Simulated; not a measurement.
# CS: vertical and adiabatic energies of changing the electron count in Python

Aim: vertical and adiabatic energies of changing the electron count, for CS, run from a script. SMILES: [C-]#[S+].

Computed with an electronic-structure code, driven from Python. Level of theory: PBE/def2-SVP.

**Experimental background.**

Carbon monosulfide is a diatomic molecule, described here in the gas phase. The values are compiled ones from reference works.

The equilibrium distance between carbon and sulfur is given as 1.53 Å [5], and a second compilation puts the bond length at 1.5349 Å [7], which rounds to the same figure. The rotational constant of the vibrational ground state, B₀, is 0.817085 cm⁻¹ [9]. Zero-point vibration makes B₀ smaller, by roughly 0.4 %, than the constant Bₑ that follows from a calculated equilibrium bond length.

The electric dipole moment is listed as 1.958 D [4] and as 1.98 D [5], a difference of about 0.02 D.

For the first ionisation energy, one compilation gives 11.33 ± 0.01 eV [1] and another 11.71 eV [2]. The higher figure is an old one and lies well above the usual value of about 11.3 eV, so the lower is to be preferred. Electron spectroscopy gives a vertical ionisation energy of 11.4 eV for the outermost valence shell [3]; this refers to ionisation at the geometry of the neutral molecule, and is to be compared with a calculation in which the ion is not allowed to relax. The electron affinity is small, at 0.21 eV [6] or 0.20 eV [2].

The energy needed to break the molecule into its atoms is listed as 173.6 ± 3.5 kcal/mol [7], an old value; more recent work places it slightly lower. The proton affinity, which measures the energy released when the gaseous molecule takes up a proton, is 791.5 kJ/mol [8].

Sources

[1] a printed reference work, on ionization potentials of gas-phase molecules
[2] a printed reference work, on absolute electronegativity and hardness of atoms and ligands
[3] a printed reference work, on molecular photoionization in astrophysics and aeronomy
[4] a printed reference work, on electric dipole moments of small molecules
[5] a printed reference work, on bond lengths and dipole moments of small molecules
[6] a printed reference work, on molecular dipole moments, polarizabilities and electron affinities
[7] a printed reference work, on bond lengths and energies of heteronuclear diatomics
[8] a printed reference work, on gas-phase proton affinities of small molecules
[9] a printed reference work, on infrared, rotational and Raman spectroscopy of small molecules

The values used for the comparison:

NIST CCCBDB values in ase.data.cccbdb_ip reports, for the gas of CS: ionisation energy 11.33 eV (adiabatic).

A printed reference work, textbook reports, for the gas of CS: rotational constant 0.817085 cm⁻¹.

The results are compared with them further down.

## Step 1: The system

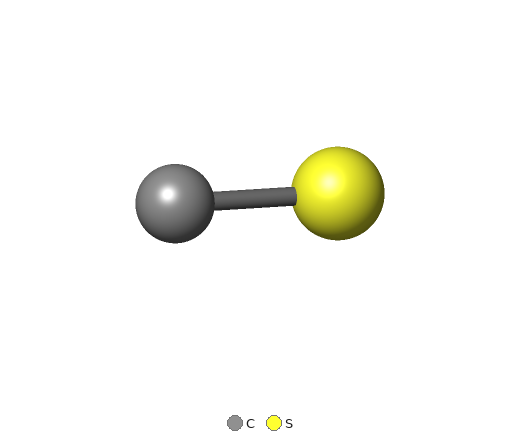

The starting structure, viewed from a chosen angle; carbon grey, sulfur yellow.

No structure file is read: the coordinates are typed or built in the script.

## Step 2: The script

adiabatic_cs.py reads:

```python
import dft as az
from ase import Atoms
import numpy as np

atoms = Atoms(["C", "S"], positions=[
    (0.8992, 0.0, 0.0),
    (-0.8992, 0.0, 0.0),
])
system = az.Crystal.molecule_from_ase(atoms)

calc = (
    system.calculation()
    .basis(gaussian="def2-SVP")
    .functional("PBE")
)
symbols = [site.symbol for site in system.cartesian_sites]
start = np.array([site.position_ang for site in system.cartesian_sites], dtype=float)
summary = calc.relax(force_tolerance=0.01, max_steps=100).run(threads=1, pin="off").report
end = np.array(summary["positions_ang"])

minimum = az.Crystal.molecule()
for symbol, place in zip(symbols, end):
    minimum = minimum.atom(symbol, place.tolist())
ion = minimum.calculation().basis(gaussian="def2-SVP").functional("PBE").charge(1).spin("collinear", total=1)
vertical = ion.run(threads=1, pin="off").report
settled = ion.relax(force_tolerance=0.01, max_steps=80).run(threads=1, pin="off").report
print(f"vertical ionisation energy   {vertical['free_energy_ev'] - summary['free_energy_ev']:.3f} eV")
print(f"adiabatic, no zero point     {settled['free_energy_ev'] - summary['free_energy_ev']:.3f} eV")
print(f"relaxation energy of the ion {vertical['free_energy_ev'] - settled['free_energy_ev']:.3f} eV")
ionised = np.array(settled["positions_ang"])
print("final positions (A) and the move of each atom")
for symbol, xyz, old in zip(symbols, ionised, end):
    print(f"{symbol:2s} {xyz[0]:10.5f} {xyz[1]:10.5f} {xyz[2]:10.5f}   {np.linalg.norm(xyz - old):7.4f}")
```

## Step 3: The run

The run is started by

```bash
> python adiabatic_cs.py
```

Standard output:

```text
vertical ionisation energy   11.334 eV
adiabatic, no zero point     11.277 eV
relaxation energy of the ion 0.057 eV
final positions (A) and the move of each atom
C     0.75418   -0.00000   -0.00000    0.0224
S    -0.75418    0.00000    0.00000    0.0224
```

It took 6.6 s on 1 thread of Arm Neoverse V1, shared host; peak memory 0.16 GiB.

## Step 4: What each run gave

The 3 runs, in the order started:

```tsv
run	kind of run	system	unpaired or total moment	energy (eV)	<S²>	SCF cycles in all	CPU time (s)
1	relaxation	CS	not set	-11859.7702	0.00	72	2.4
2	single point	CS, charge +1	1	-11848.4366	0.79	16	0.47
3	relaxation	CS, charge +1	1	-11848.4935	0.78	57	3.1
```

Totals carry meaning only in balanced differences at one level of theory.

## Step 5: Path of the relaxation of run 1

Step by step:

| step | E - E(step 1) (eV) | largest force component (eV/Å) |
| --- | --- | --- |
| 1 | 0.0000 | 6.6482 |
| 2 | -0.8273 | 3.7803 |
| 3 | -0.9102 | 3.8130 |
| 4 | -1.0200 | 0.2745 |
| 5 | -1.0207 | 0.0218 |
| 6 | -1.0207 | 0.0005 |

Step 1 is the start.

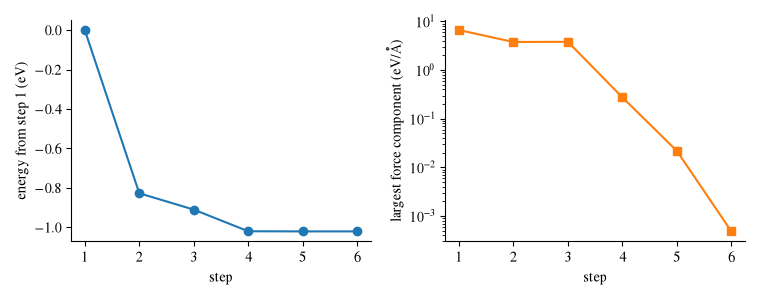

Energy and largest force along the relaxation.

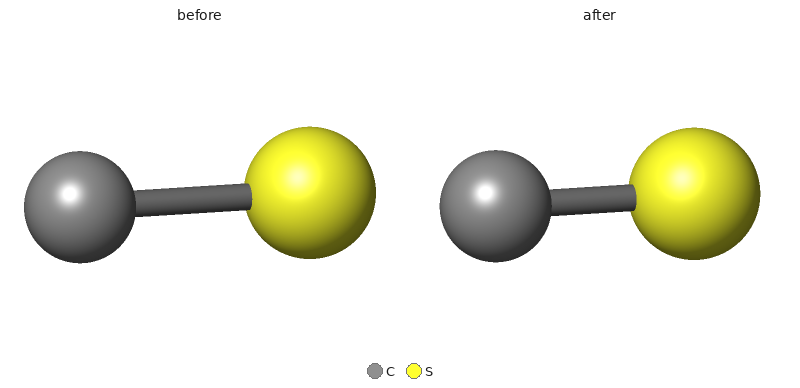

The structure before (left) and after (right) the relaxation, drawn at the same scale.

Before: Bond lengths: C1–S2 1.798 Å.

After: Bond lengths: C1–S2 1.553 Å.

## Step 6: How the relaxation of run 3 went

Relaxation path:

| step | energy from step 1 (eV) | largest force component (eV/Å) |
| --- | --- | --- |
| 1 | 0.0000 | 2.4261 |
| 2 | -0.0444 | 1.1939 |
| 3 | -0.0567 | 0.1348 |
| 4 | -0.0568 | 0.0658 |
| 5 | -0.0569 | 0.0001 |

Step 1 is the start.

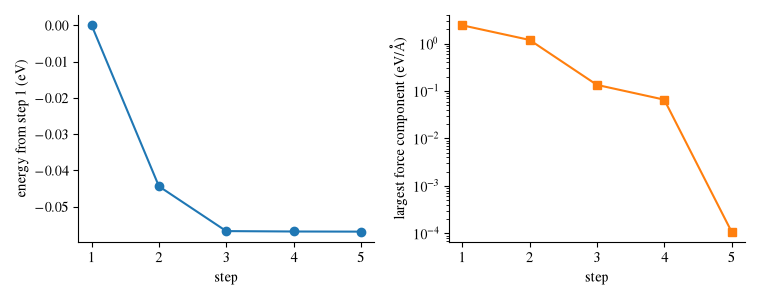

Energy and largest force along the relaxation.

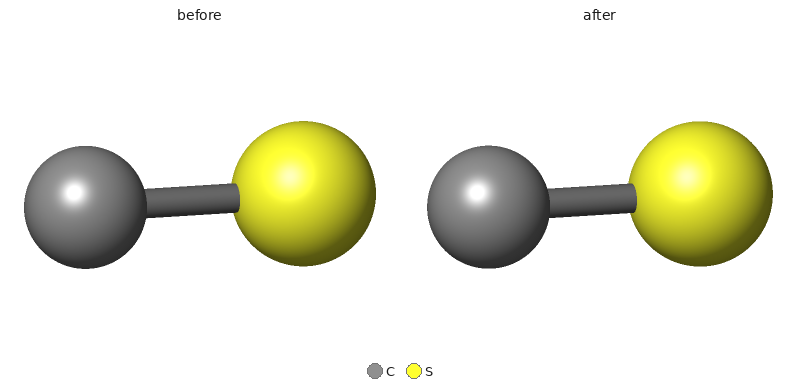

The structure before (left) and after (right) the relaxation, drawn at the same scale. The change is too small to see at this scale.

Before: Bond lengths: C1–S2 1.553 Å.

After: Bond lengths: C1–S2 1.508 Å.

## Step 7: Summary of results

```
                                  quantity      value
                vertical ionisation energy  11.334 eV
adiabatic ionisation energy, no zero point  11.277 eV
                             runs compared          3
```

The ionisation energy is a difference of two total energies at the neutral geometry; letting the ion relax lowers it by 0.06 eV. A measured ionisation energy of CS is 11.33 eV (NIST CCCBDB values in ase.data.cccbdb_ip); the calculated 11.28 eV misses it by -0.5 %. In CPU time, run 3 cost about 6.6 times as much as run 2. The relaxed geometry gives a rotational constant B of 0.80092 cm⁻¹ for the commonest isotopes; measured is 0.817085 cm⁻¹ (a printed reference work, textbook), a miss of -2.0 %. Run 1: After 5 moves the largest shift is 0.123 Å. Run 3: After 4 moves the largest shift is 0.022 Å. The energies are electronic: no zero-point or thermal terms, and the basis set is short of its limit. The product may relax into another structure. Each relaxation finds its nearest minimum, which needn't be the lowest.
